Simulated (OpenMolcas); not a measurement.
# Br2 (bromine): HF/ANO-R3 (DKH4, RICD fitting)

What is the vertical singlet–triplet gap of Br2 (bromine) at HF/ANO-R3 (DKH4, RICD fitting)? 

The calculation is run with OpenMolcas 26.06.

**Experimental background.**

Measured properties of the free Br₂ molecule

All values concern gaseous Br₂, and all except those from [15] are compiled in reference works. The equilibrium bond length of the ground state, from molecular spectroscopy, is 228.10 pm [2]. The rotational constants are Bₑ = 0.082107 cm⁻¹ and B₀ = 0.081948 cm⁻¹ [6]. For ⁷⁹Br₂ the harmonic wavenumber ωₑ is 325.321 cm⁻¹ from molecular spectroscopy [2] and 325.26 ± 0.1 cm⁻¹ from resonance Raman scattering of the gas [7]. Another compiled harmonic value is 323.2 cm⁻¹ [8]. The isotopologue matters at this level, since ωₑ of ⁷⁹Br⁸¹Br lies about 2 cm⁻¹ below that of ⁷⁹Br₂.

The spectroscopic dissociation energy D₀ is 1.9707 eV [2]. Spin-orbit coupling stabilises the separated atoms more than the molecule and lowers this energy by roughly 0.3 eV, which is decisive for a calculation that omits it; zero-point motion takes off a further 0.02 eV. At 298 K the bond dissociation energy is given as 46.1 kcal/mol [1] and 193 kJ/mol [3], which agree after conversion.

The formation enthalpy of the gas is 30.91 kJ/mol at 298 K, relative to liquid bromine [4], and 10.922 ± 0.03 kcal/mol at 0 K [5], where the stable element is solid. Both therefore include the cohesion of a condensed phase.

The first ionisation potential is 10.52 eV [12], and the average dipole polarizability is 7.02 × 10⁻²⁴ cm³ [11].

Two Rydberg states were reached from the ground state by (2+1) REMPI in a supersonic jet in helium, at a rotational temperature of about 25 K. The v = 1 level of [²Π₁/₂]c 5d; 0g⁺ was excited at a two-photon energy of about 81405 cm⁻¹ [15]. For the v = 2 level of [²Π₃/₂]c 6d; 0g⁺ the one-photon energy was 40666.5 cm⁻¹ [15], and the transition takes two such photons. These are energies of single vibronic levels, not vertical excitation energies.

Two other bond lengths are 2.284 Å [10] and an average length of 2.286 Å [9]; the equilibrium length above is the one to compare with a calculated energy minimum.

The electron affinity is less certain. It is given as 2.6 eV [14] and 2.53 eV [13], the latter an older value that later measurements place slightly lower.

An absorption maximum of 483 nm is given for ⁷⁹Br₂ [7]. It belongs to the ³Π(0u⁺) component and is not the maximum of the visible band as a whole, which lies near 415 nm.

Sources

[1] a printed reference work, on bond dissociation energies of gaseous molecules
[2] a printed reference work, on vibration-rotation spectra and constants of diatomic molecules
[3] a printed reference work, on chemical bond energies of small molecules
[4] a printed reference work, on standard thermodynamic data and third law
[5] a printed reference work, on enthalpies of formation of small gas molecules
[6] a printed reference work, on rotational constants and moments of inertia of molecules
[7] a printed reference work, on resonance Raman spectroscopy of diatomic species
[8] a printed reference work, on vibrational spectra and constants of diatomic molecules
[9] a printed reference work, on bond lengths and bond energies of small molecules
[10] a printed reference work, on preparation and properties of halogen fluorides
[11] a printed reference work, on average electric dipole polarizabilities of molecules
[12] a printed reference work, on ionic radii, ionisation potentials and electron affinities
[13] a printed reference work, on electron affinities and ionization energies of molecules
[14] a printed reference work, on molecular dipole moments, polarizabilities and electron affinities
[15] "Predissociation Dynamics of Br2 in the [2Π1/2]c5d; 0g+ and [2Π3/2]c6d; 0g+ Rydberg States by Velocity Map Imaging Study" (2022, doi:10.1021/acsomega.2c02921)

The runs below aren't set against these values.

### 1 The structure to begin with

Br2 has 2 atoms, charge 0, and is taken as a singlet. As SMILES, `BrBr`. The shape is that of a GFN2-xTB optimisation.

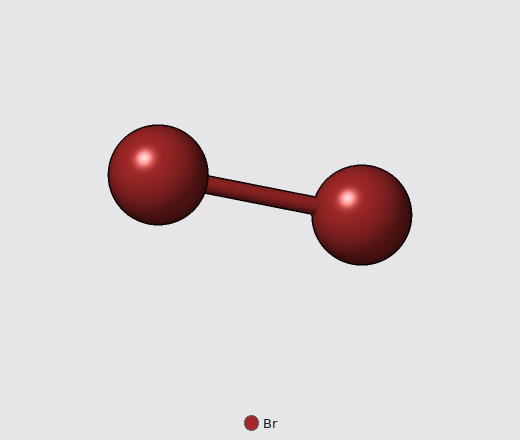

The structure, seen from a chosen angle (bromine red).

### 2 A single-point energy at HF/ANO-R3 (DKH4, RICD fitting)

Contents of job.input:

```
&gateway
 coord
 2
 bohr
 Br     1.83893029    -0.61499247     0.94219855
 Br    -1.83893029     0.61499247    -0.94219855
 basis
 ANO-R3
 group
 NoSym
 ricd

&seward
 relativistic
 R04O02
 expert

&scf
 prorbitals
 0
```

Command:

```console
export MOLCAS_MEM=1860
pymolcas job.input > job.log
```

What it wrote:

```text
--- Start Module: gateway ---
[...]
--- Stop Module: gateway /rc=_RC_ALL_IS_WELL_ ---
[...]
--- Start Module: seward ---
[...]
 ###    WARNING:  EXPERT option is ON!                                       ###
 ###############################################################################
               SEWARD will generate:
[...]
      Basis functions          192
[...]
--- Stop Module: seward /rc=_RC_ALL_IS_WELL_ ---
[...]
--- Start Module: scf ---
[...]
       Convergence after   9 Iterations
[...]
::    Total SCF energy                              -5208.8219564900
[...]
      Total spin, S                                     0.0000000000
[...]
      Total electronic charge=   70.000000
      Total            charge=   -0.000000
[...]
      Dipole Moment (debye):
      Origin of the operator (angstrom)=   -0.0000    0.0000   -0.0000
                   X=  2.4228E-11               Y=  1.0191E-09               Z= -1.7354E-10           Total=  1.0341E-09
      Quadrupole Moment (debye*angstrom):
[...]
--- Stop Module: scf /rc=_RC_ALL_IS_WELL_ ---
[...]
```

Run time: 71 s. Hardware: 1 thread of Arm Neoverse V1, shared host; peak memory 0.46 GiB.

### 3 The triplet at the same level

Contents of job.input:

```
* Br2 Hartree-Fock

&GATEWAY
 Coord
 2
 bohr
 Br     1.83893029    -0.61499247     0.94219855
 Br    -1.83893029     0.61499247    -0.94219855
 Basis=ANO-R3
 Group=NoSym
 RICD

&SEWARD
 Relativistic=R04O02
 Expert

&SCF
 UHF
 Spin=3
 PrOrbitals=0
```

Command:

```console
export MOLCAS_MEM=1860
pymolcas job.input > job.log
```

What it wrote:

```text
--- Start Module: gateway ---
[...]
--- Stop Module: gateway /rc=_RC_ALL_IS_WELL_ ---
[...]
--- Start Module: seward ---
[...]
 ###    WARNING:  EXPERT option is ON!                                       ###
 ###############################################################################
               SEWARD will generate:
[...]
      Basis functions          192
[...]
--- Stop Module: seward /rc=_RC_ALL_IS_WELL_ ---
[...]
--- Start Module: scf ---
[...]
       Convergence after  20 Iterations
[...]
::    Total SCF energy                              -5208.7361869033
[...]
      Total spin, S                                     1.0099432657
[...]
      Total electronic charge=   70.000000
      Total            charge=   -0.000000
[...]
      Dipole Moment (debye):
      Origin of the operator (angstrom)=   -0.0000    0.0000   -0.0000
                   X= -9.0677E-10               Y=  4.4108E-10               Z= -1.9172E-10           Total=  1.0264E-09
      Quadrupole Moment (debye*angstrom):
[...]
--- Stop Module: scf /rc=_RC_ALL_IS_WELL_ ---
[...]
```

Run time: 2.4 min. Hardware: 1 thread of Arm Neoverse V1, shared host; peak memory 0.46 GiB.

### 4 Summary of results

At HF/ANO-R3 (DKH4, RICD fitting):

```
                                        quantity           value
                           singlet: total energy  -5208.82196 Eh
                          singlet: dipole moment          0.00 D
                            singlet: HOMO energy       -11.02 eV
                            singlet: LUMO energy         0.11 eV
                          singlet: HOMO–LUMO gap        11.13 eV
                           triplet: total energy  -5208.73619 Eh
                          triplet: dipole moment          0.00 D
     triplet: HOMO energy (highest over α and β)        -8.79 eV
      triplet: LUMO energy (lowest over α and β)        -2.24 eV
                                   triplet: ⟨S²⟩           2.030
vertical energy of the triplet above the singlet        2.334 eV
```

At this shape the triplet lies 2.33 eV (54 kcal/mol) above the singlet.
